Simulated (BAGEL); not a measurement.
**C4H10 (butane): B3LYP/6-31G(d) (density fitting with cc-pvqz-jkfit, spherical functions)**

What is the energy change on altering one bond length of C4H10 (butane) at B3LYP/6-31G* (density fitting with cc-pvqz-jkfit, spherical functions)? 

Program for the calculation: BAGEL 1.2.2.

5 further runs of the same task are left out: 4 that didn't finish, 1 set aside as unsound or not needed.

**Experimental background.**

n-Butane, C₄H₁₀, free molecule: measured energies

Q: What is its enthalpy of formation?
A: For the gas at 298 K, reference works give −125.7 kJ/mol [2] and −126.1 kJ/mol [4]; at 0 K the compiled value is −99.04 kJ/mol [3]. The 0 K value still contains zero-point motion, which makes formation from the elements less exothermic than static energies alone would give.

Q: How much heat does combustion release?
A: Compiled reaction enthalpies for the gas burning to CO₂ and liquid water are −2877.6 kJ/mol [5] and −687.982 kcal/mol, the latter from combustion calorimetry [6]. They agree to about 1 kJ/mol. A calculation on free molecules yields water vapour, so it comes out less exothermic by roughly 44 kJ per mole of water, with five moles formed.

Q: How far apart are the trans and gauche conformers?
A: A compiled experimental value places gauche 0.97 ± 0.05 kcal/mol above trans [8]. This is an older result and looks high: later gas-phase measurements give about 0.67 kcal/mol.

Q: What hinders rotation about the central C–C bond?
A: An older compiled value, apparently for the lower barrier (trans to gauche), is 17.2 ± 1.7 kJ/mol [7]. It looks high: later work puts this barrier at roughly 14 to 15 kJ/mol.

Q: Does the molecule bind a positron?
A: Yes. Resonant annihilation in low-pressure gas gives a binding energy of 37 ± 3 meV [1].

Sources

[1] "Effect of chlorination on positron binding to hydrocarbons: experiment and theory" (2021, arXiv:2104.05338)
[2] a printed reference work, on hydrocarbon photochemistry in outer planet atmospheres
[3] a printed reference work, on standard thermodynamic properties of substances
[4] a printed reference work, on standard thermodynamic properties of inorganic and organic substances
[5] a printed reference work, on combustion and vaporisation enthalpies of simple compounds
[6] a printed reference work, on heats of combustion of organic compounds
[7] a printed reference work, on pi bonding and geometry of small molecules
[8] a printed reference work, on molecular mechanics, torsional barriers and conformational energies

The runs below aren't set against these values.

## Step 1: Starting point

C4H10: 14 atoms, total charge 0, spin state singlet. As SMILES, `CCCC`. The coordinates come from a PBE0-D4/def2-TZVP relaxation. This is one conformer, not always the lowest.

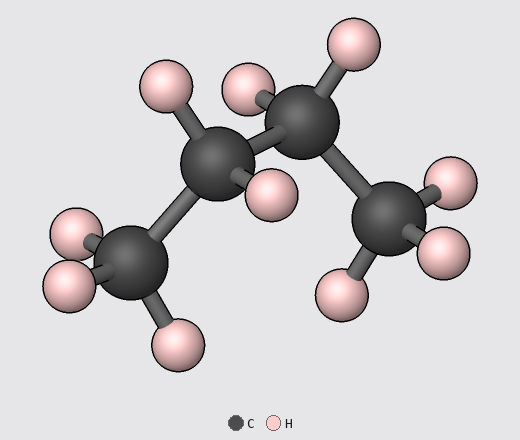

Viewed from a chosen angle; carbon dark grey, hydrogen pink.

## Step 2: A single-point energy at B3LYP/6-31G(d) (density fitting with cc-pvqz-jkfit, spherical functions)

The input, input.json:

```json
{ "bagel": [

{
  "title": "molecule",
  "basis": "6-31gs.json",
  "df_basis": "cc-pvqz-jkfit",
  "angstrom": "true",
  "geometry": [
    { "atom": "C", "xyz": [   -0.840000,    0.796620,    1.171050 ] },
    { "atom": "C", "xyz": [    0.298550,   -0.186150,    0.950140 ] },
    { "atom": "C", "xyz": [    0.896890,   -0.137880,   -0.450670 ] },
    { "atom": "C", "xyz": [   -0.068060,   -0.550510,   -1.550450 ] },
    { "atom": "H", "xyz": [   -1.692760,    0.584040,    0.522230 ] },
    { "atom": "H", "xyz": [   -1.198560,    0.761460,    2.202370 ] },
    { "atom": "H", "xyz": [   -0.517220,    1.822020,    0.966930 ] },
    { "atom": "H", "xyz": [    1.090590,    0.013320,    1.679630 ] },
    { "atom": "H", "xyz": [   -0.052350,   -1.204840,    1.154760 ] },
    { "atom": "H", "xyz": [    1.775930,   -0.790240,   -0.482010 ] },
    { "atom": "H", "xyz": [    1.264890,    0.876190,   -0.648100 ] },
    { "atom": "H", "xyz": [    0.421510,   -0.550250,   -2.527040 ] },
    { "atom": "H", "xyz": [   -0.924290,    0.124810,   -1.615070 ] },
    { "atom": "H", "xyz": [   -0.455120,   -1.558610,   -1.373770 ] }
  ]
},
{
  "title": "ks",
  "xc_func": "b3lyp"
},
{
  "title": "print",
  "file": "orbitals.molden",
  "orbitals": "true"
}

]}
```

The basis set 6-31G* is read from a file made from the Basis Set Exchange's data (not shown).

The run is started by

```sh
$ BAGEL_NUM_THREADS=1 BAGEL input.json > input.out
```

Standard output:

```text
* using 1 threads per process

  ===============================================================
  ===============================================================

  *** Geometry ***

  { "atom" : "C", "xyz" : [     -1.587370,      1.505394,      2.212964 ] },
  { "atom" : "C", "xyz" : [      0.564178,     -0.351773,      1.795504 ] },
  { "atom" : "C", "xyz" : [      1.694876,     -0.260555,     -0.851643 ] },
  { "atom" : "C", "xyz" : [     -0.128615,     -1.040313,     -2.929926 ] },
  { "atom" : "H", "xyz" : [     -3.198853,      1.103676,      0.986872 ] },
  { "atom" : "H", "xyz" : [     -2.264950,      1.438951,      4.161876 ] },
  { "atom" : "H", "xyz" : [     -0.977404,      3.443119,      1.827233 ] },
  { "atom" : "H", "xyz" : [      2.060916,      0.025171,      3.174041 ] },
  { "atom" : "H", "xyz" : [     -0.098927,     -2.276818,      2.182180 ] },
  { "atom" : "H", "xyz" : [      3.356021,     -1.493337,     -0.910867 ] },
  { "atom" : "H", "xyz" : [      2.390296,      1.655759,     -1.224732 ] },
  { "atom" : "H", "xyz" : [      0.796538,     -1.039822,     -4.775414 ] },
  { "atom" : "H", "xyz" : [     -1.746655,      0.235857,     -3.052040 ] },
  { "atom" : "H", "xyz" : [     -0.860052,     -2.945346,     -2.596049 ] },

  Number of auxiliary basis functions:      934

  Since a DF basis is specified, we compute 2- and 3-index integrals:
    o Being stored without compression. Storage requirement is 0.043 GB

  Number of basis functions:       76
  Number of electrons      :       34

    * METHOD: MOLECULE                             0.75

  *** Kohn-Sham DFT ***

    * Removing 28336 points whose weight is below 1.00e-10
    * Grid points: 180348

  === Nuclear Repulsion ===
   132.9133913065

       - DIIS with orbital gradients will be used.

  === KS iteration (b3lyp / 6-31gs.json) ===
      0       -126.03713555          0.16567099           0.43
      1       -129.55023565          0.12080962           0.41
      2       -114.03644397          0.22093478           0.40
      3       -146.43047089          0.16549360           0.41
      4       -150.91310626          0.13469185           0.42
      5       -152.79942748          0.11796714           0.41
      6       -155.32623755          0.08996198           0.41
      7       -154.30700343          0.08440446           0.42
      8       -158.12550800          0.02854699           0.41
      9       -158.42194611          0.00815342           0.42
     10       -158.45033656          0.00272820           0.42
     11       -158.45342862          0.00055232           0.41
     12       -158.45354792          0.00016252           0.41
     13       -158.45355911          0.00003711           0.42
     14       -158.45355972          0.00000547           0.40
     15       -158.45355973          0.00000189           0.41
     16       -158.45355973          0.00000057           0.42
     17       -158.45355973          0.00000017           0.41
     18       -158.45355973          0.00000004           0.41
     19       -158.45355973          0.00000001           0.42
     20       -158.45355973          0.00000001           0.40
    * SCF iteration converged.

    * Permanent dipole moment:
           (   -0.020619,     0.005584,    -0.008624) a.u.

    * METHOD: KS                                   9.55

    * METHOD: PRINT                                0.01

  ===============================================================
```

Wall time 11 s (1 thread of Intel Xeon 6975P-C (Granite Rapids), shared host); peak memory 0.63 GiB.

## Step 3: The distorted shape at the same level

The input, input.json:

```json
{ "bagel" : [

{
  "title" : "molecule",
  "basis" : "6-31gs.json",
  "df_basis" : "cc-pvqz-jkfit",
  "angstrom" : true,
  "geometry" : [
    { "atom" : "C", "xyz" : [      -1.023986,       0.289625,       1.269757 ] },
    { "atom" : "C", "xyz" : [       0.114564,      -0.693145,       1.048847 ] },
    { "atom" : "C", "xyz" : [       0.712904,      -0.644875,      -0.351963 ] },
    { "atom" : "C", "xyz" : [      -0.252046,      -1.057505,      -1.451743 ] },
    { "atom" : "H", "xyz" : [      -1.876746,       0.077045,       0.620937 ] },
    { "atom" : "H", "xyz" : [      -1.382546,       0.254465,       2.301077 ] },
    { "atom" : "H", "xyz" : [      -0.701206,       1.315025,       1.065637 ] },
    { "atom" : "H", "xyz" : [       0.906604,      -0.493675,       1.778337 ] },
    { "atom" : "H", "xyz" : [      -0.236336,      -1.711835,       1.253467 ] },
    { "atom" : "H", "xyz" : [       1.591944,      -1.297235,      -0.383303 ] },
    { "atom" : "H", "xyz" : [       1.264890,       0.876190,      -0.648100 ] },
    { "atom" : "H", "xyz" : [       0.237524,      -1.057245,      -2.428333 ] },
    { "atom" : "H", "xyz" : [      -1.108276,      -0.382185,      -1.516363 ] },
    { "atom" : "H", "xyz" : [      -0.639106,      -2.065605,      -1.275063 ] }
  ]
},

{
  "title" : "ks",
  "xc_func" : "b3lyp"
},

{
  "title" : "print",
  "file" : "orbitals.molden",
  "orbitals" : true
}

]}
```

The basis set 6-31G* is read from a file made from the Basis Set Exchange's data (not shown).

The run is started by

```sh
$ BAGEL_NUM_THREADS=1 BAGEL input.json > input.out
```

Standard output:

```text
* using 1 threads per process

  ===============================================================
  ===============================================================

  *** Geometry ***

  { "atom" : "C", "xyz" : [     -1.935053,      0.547312,      2.399493 ] },
  { "atom" : "C", "xyz" : [      0.216495,     -1.309854,      1.982034 ] },
  { "atom" : "C", "xyz" : [      1.347193,     -1.218637,     -0.665114 ] },
  { "atom" : "C", "xyz" : [     -0.476298,     -1.998395,     -2.743397 ] },
  { "atom" : "H", "xyz" : [     -3.546536,      0.145594,      1.173401 ] },
  { "atom" : "H", "xyz" : [     -2.612633,      0.480869,      4.348405 ] },
  { "atom" : "H", "xyz" : [     -1.325087,      2.485037,      2.013762 ] },
  { "atom" : "H", "xyz" : [      1.713233,     -0.932911,      3.360570 ] },
  { "atom" : "H", "xyz" : [     -0.446610,     -3.234899,      2.368709 ] },
  { "atom" : "H", "xyz" : [      3.008338,     -2.451419,     -0.724338 ] },
  { "atom" : "H", "xyz" : [      2.390296,      1.655759,     -1.224732 ] },
  { "atom" : "H", "xyz" : [      0.448855,     -1.997903,     -4.588884 ] },
  { "atom" : "H", "xyz" : [     -2.094338,     -0.722225,     -2.865511 ] },
  { "atom" : "H", "xyz" : [     -1.207735,     -3.903428,     -2.409520 ] },

  Number of auxiliary basis functions:      934

  Since a DF basis is specified, we compute 2- and 3-index integrals:
    o Being stored without compression. Storage requirement is 0.043 GB

  Number of basis functions:       76
  Number of electrons      :       34

    * METHOD: MOLECULE                             0.76

  *** Kohn-Sham DFT ***

    * Removing 27663 points whose weight is below 1.00e-10
    * Grid points: 181021

  === Nuclear Repulsion ===
   131.1453645789

       - DIIS with orbital gradients will be used.

  === KS iteration (b3lyp / 6-31gs.json) ===
      0       -124.98458613          0.16469870           0.43
      1       -128.45995141          0.11798377           0.41
      2       -118.24270000          0.21340428           0.41
      3       -140.57224888          0.15796631           0.41
      4       -153.04079155          0.11329692           0.41
      5       -141.74331642          0.15100058           0.41
      6       -147.98210807          0.13466254           0.41
      7       -131.78333466          0.14733914           0.41
      8       -154.11768923          0.08163340           0.41
      9       -158.16362376          0.02202813           0.41
     10       -158.29063978          0.01362549           0.41
     11       -158.37634681          0.00374167           0.41
     12       -158.38023565          0.00296606           0.41
     13       -158.38375804          0.00080979           0.41
     14       -158.38403907          0.00009044           0.42
     15       -158.38404175          0.00003168           0.41
     16       -158.38404201          0.00001878           0.42
     17       -158.38404215          0.00000259           0.41
     18       -158.38404216          0.00000051           0.41
     19       -158.38404216          0.00000019           0.41
     20       -158.38404216          0.00000006           0.42
     21       -158.38404216          0.00000002           0.41
     22       -158.38404216          0.00000000           0.41
    * SCF iteration converged.

    * Permanent dipole moment:
           (    0.140338,     0.305659,    -0.070956) a.u.

    * METHOD: KS                                  10.41

    * METHOD: PRINT                                0.01

  ===============================================================
```

It took 11 s on 1 thread of Intel Xeon 6975P-C (Granite Rapids), shared host; peak memory 0.63 GiB.

## Step 4: What came out

Level: B3LYP/6-31G* (density fitting with cc-pvqz-jkfit, spherical functions).

```
                                                          quantity          value
                                         first shape: total energy  -158.45356 Eh
                                        first shape: dipole moment         0.06 D
                                          first shape: HOMO energy       -8.65 eV
                                          first shape: LUMO energy        2.49 eV
                                        first shape: HOMO–LUMO gap       11.14 eV
                                     distorted shape: total energy  -158.38404 Eh
                                    distorted shape: dipole moment         0.87 D
                                      distorted shape: HOMO energy       -7.62 eV
                                      distorted shape: LUMO energy        0.39 eV
                                    distorted shape: HOMO–LUMO gap        8.01 eV
energy change with the C3–H11 bond stretched from 1.097 to 1.645 Å       1.892 eV
```

With the C3–H11 bond stretched from 1.097 to 1.645 Å the energy rises by 1.89 eV (44 kcal/mol). The first shape isn't relaxed at this level, so the change isn't measured from a minimum.
